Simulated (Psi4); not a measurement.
# CH4S (methanethiol) at B2PLYP/6-311+G(d,p) (density fitting for correlation, sweep point 8)

Aim: the vertical singlet–triplet gap of CH4S (methanethiol) at B2PLYP/6-311+G** (density fitting for correlation, sweep point 8), from 2 runs. 

The results are computed with Psi4 1.11.

2 further runs of the same task are left out: 2 set aside as unsound or not needed.

**Experimental background.**

The best-established values are the rotational constants of the main isotopologue, CH₃³²SH, from a global fit to the torsional states vₜ = 0, 1 and 2: A = 3.4279249 ± 0.0000017, B = 0.4320294 ± 0.0000032 and C = 0.4132203 ± 0.0000021 cm⁻¹ [1]. The work includes millimetre and submillimetre spectra of the gas, taken at room temperature and 20–40 µbar [1]. The constants belong to the rho-axis system, so calculated principal-axis values of A and B must be transformed before comparison; C is unaffected by that rotation.

The same fit gives the threefold term of the methyl torsional barrier as V₃ = 441.69136 ± 0.00024 cm⁻¹, and an earlier fit printed beside it is lower by about 0.25 cm⁻¹ [1]. A compiled value is 443.029 ± 0.07 cm⁻¹ [2]. These differences exceed the fitting errors, perhaps because V₃ depends on the other terms in the torsional model.

Reference works give a first ionisation potential of 9.440 ± 0.005 eV [3], a proton affinity of 773.4 kJ/mol [6] and a total dipole moment of 1.52 D [7]. The standard enthalpy of formation of the gas is listed as −22.34 [4] and −22.3 kJ/mol [5], which agree within rounding. Relative to a static calculation, zero-point motion lowers the proton affinity by roughly 20 kJ/mol and normally leaves B and C slightly below their equilibrium values.

The compiled bond lengths are old microwave results: C–S 1.8170 ± 0.0002 Å and S–H 1.3298 ± 0.004 Å [9]. The narrow C–S uncertainty does not cover the difference between effective and equilibrium structures. The C–H length of 1.1045 ± 0.002 Å [9] is doubtful, being longer than is usual for a methyl C–H bond. Also doubtful for the free molecule is the methyl proton shift of 2.00 ppm [8], since such shifts are commonly tabulated for solutions.

Sources

[1] "Rotational spectroscopy of methyl mercaptan CH$_3$$^{32}$SH at millimeter and submillimeter wavelengths" (2019, arXiv:1908.07790)
[2] a printed reference work, on internal rotation barriers of small gas-phase molecules
[3] a printed reference work, on ionization potentials of molecular species
[4] a printed reference work, on thermodynamic data of sulfur compounds
[5] a printed reference work, on standard thermodynamic properties of carbon compounds
[6] a printed reference work, on gas-phase proton affinities of small molecules
[7] a printed reference work, on selected electric dipole moments of small molecules
[8] a printed reference work, on organic acidities, proton shifts and infrared bands
[9] a printed reference work, on bond lengths and angles of small carbon compounds

This is context; the session makes no direct comparison.

## 1. The structure to begin with

CH4S: 6 atoms, total charge 0, spin state singlet. SMILES: `CS`. The shape is that of a GFN2-xTB optimisation.

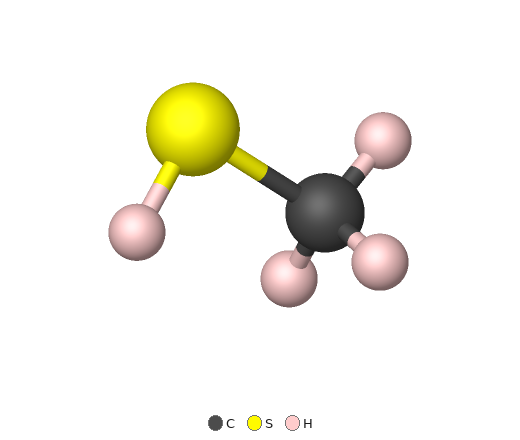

The structure, seen from a chosen angle (carbon dark grey, sulfur yellow, hydrogen pink).

## 2. A single-point energy at B2PLYP/6-311+G(d,p) (density fitting for correlation, sweep point 8)

File job.inp:

```
memory 1600 mb

molecule {
  C     -0.147600    -0.292240    -0.383640
  S      0.566370     0.045410     1.257020
  H     -1.177690     0.050770    -0.412920
  H     -0.111630    -1.368700    -0.517730
  H      0.446400     0.196670    -1.149940
  H      0.424140     1.368100     1.207200
  units angstrom
  symmetry c1
}

set reference rks
set puream true
set scf_type pk
set dft_radial_points 99
set dft_spherical_points 590
set num_frozen_docc 6

result, w = energy('b2plyp/6-311+G**', return_wfn=True)
print_variables()
```

Run with:

```console
$ psi4 -i job.inp -o job.out -n 1
```

job.out:

```text
[...]
  Running in c1 symmetry.
[...]
  Nuclear repulsion =   56.414482453776934
[...]
  Multiplicity = 1
[...]
  Nalpha       = 13
  Nbeta        = 13
[...]
    Number of basis functions: 76
[...]
   @RKS iter   1:  -438.31244156404165   -2.93478e-01   6.94082e-03 ADIIS/DIIS
[...]
   @RKS iter   7:  -438.42949562227312   -9.90664e-08   5.95015e-07 DIIS
[...]
    Orbital Energies [Eh]
    ---------------------
    Doubly Occupied:
       1A    -90.143547     2A    -10.643936     3A     -8.354861
       4A     -6.202520     5A     -6.199923     6A     -6.195234
       7A     -0.893268     8A     -0.742368     9A     -0.521661
      10A     -0.504274    11A     -0.453943    12A     -0.387778
      13A     -0.289603
[...]
  @RKS Final Energy:  -438.42949562227312
   => Energetics <=
    Nuclear Repulsion Energy =             56.4144824537769338
    One-Electron Energy =                -715.5025288317192462
    Two-Electron Energy =                 236.2202689167832546
    DFT Exchange-Correlation Energy =     -15.5617181611140971
    Empirical Dispersion Energy =           0.0000000000000000
    VV10 Nonlocal Energy =                  0.0000000000000000
    Total Energy =                       -438.4294956222731230
[...]
 Multipole Moments:
 ------------------------------------------------------------------------------------
     Multipole            Electronic (a.u.)      Nuclear  (a.u.)        Total (a.u.)
 ------------------------------------------------------------------------------------
 L = 1.  Multiply by 2.5417464519 to convert [e a0] to [Debye]
 Dipole X            :          1.3433444           -1.6296096           -0.2862652
 Dipole Y            :         -0.1341084            0.3746955            0.2405872
 Dipole Z            :          2.9329007           -3.5157824           -0.5828816
 Magnitude           :                                                    0.6925179
[...]
```

It took 9.6 s on 1 thread of Intel Xeon Platinum 8488C (Sapphire Rapids), shared host; peak memory 0.93 GiB.

## 3. The triplet, same level

File calc.inp:

```
memory 1.6 GB

molecule geom {
  0 3
  C     -0.147600    -0.292240    -0.383640
  S      0.566370     0.045410     1.257020
  H     -1.177690     0.050770    -0.412920
  H     -0.111630    -1.368700    -0.517730
  H      0.446400     0.196670    -1.149940
  H      0.424140     1.368100     1.207200
  symmetry c1
}

set basis 6-311+G**
set reference uks
set puream true
set scf_type pk
set dft_radial_points 99
set dft_spherical_points 590
set num_frozen_docc 6
set maxiter 150

e_tot, wfn = energy('b2plyp', return_wfn=True)
```

Run with:

```console
$ psi4 calc.inp calc.out -n 1
```

calc.out:

```text
[...]
  Running in c1 symmetry.
[...]
  Nuclear repulsion =   56.414482453776934
[...]
  Multiplicity = 3
[...]
  Nalpha       = 14
  Nbeta        = 12
[...]
    Number of basis functions: 76
[...]
   @UKS iter   1:  -438.05012076759971   -3.11573e-02   8.24482e-03 DIIS/ADIIS
[...]
   @UKS iter  13:  -438.24355173725934   -1.01095e-07   9.02300e-07 DIIS
[...]
   @S^2 Observed:                2.007654604E+00
[...]
    Orbital Energies [Eh]
    ---------------------
    Alpha Occupied:
       1A    -90.246940     2A    -10.652890     3A     -8.452605
       4A     -6.309595     5A     -6.296964     6A     -6.292672
       7A     -0.962751     8A     -0.794196     9A     -0.563568
      10A     -0.538984    11A     -0.493405    12A     -0.451042
      13A     -0.405311    14A     -0.105713
    Alpha Virtual:
      15A      0.022898    16A      0.043505    17A      0.051402
      18A      0.054951    19A      0.086755    20A      0.093013
      21A      0.094733    22A      0.113291    23A      0.143303
      24A      0.174663    25A      0.181938    26A      0.275147
[...]
  @UKS Final Energy:  -438.24355173725934
   => Energetics <=
    Nuclear Repulsion Energy =             56.4144824537769338
    One-Electron Energy =                -713.8616650387134541
    Two-Electron Energy =                 234.7332678789049680
    DFT Exchange-Correlation Energy =     -15.5296370312277414
    Empirical Dispersion Energy =           0.0000000000000000
    VV10 Nonlocal Energy =                  0.0000000000000000
    Total Energy =                       -438.2435517372593381
[...]
 Multipole Moments:
 ------------------------------------------------------------------------------------
     Multipole            Electronic (a.u.)      Nuclear  (a.u.)        Total (a.u.)
 ------------------------------------------------------------------------------------
 L = 1.  Multiply by 2.5417464519 to convert [e a0] to [Debye]
 Dipole X            :          1.6469376           -1.6296096            0.0173280
 Dipole Y            :         -0.5424449            0.3746955           -0.1677493
 Dipole Z            :          3.5203287           -3.5157824            0.0045463
 Magnitude           :                                                    0.1687032
[...]
```

It took 19 s on 1 thread of Intel Xeon Platinum 8488C (Sapphire Rapids), shared host; peak memory 0.94 GiB.

## 4. What came out

At B2PLYP/6-311+G** (density fitting for correlation, sweep point 8), 6 core orbitals frozen:

```
                                                         quantity          value
                                            singlet: total energy  -438.52726 Eh
                       singlet: HOMO energy (SCF part's orbitals)       -7.88 eV
                       singlet: LUMO energy (SCF part's orbitals)        0.74 eV
                     singlet: HOMO–LUMO gap (SCF part's orbitals)        8.62 eV
                                            triplet: total energy  -438.33888 Eh
triplet: HOMO energy (SCF part's orbitals) (highest over α and β)       -2.88 eV
                                                    triplet: ⟨S²⟩          2.008
                 vertical energy of the triplet above the singlet       5.126 eV
```

In words: At this shape the triplet lies 5.13 eV (495 kJ/mol) above the singlet.
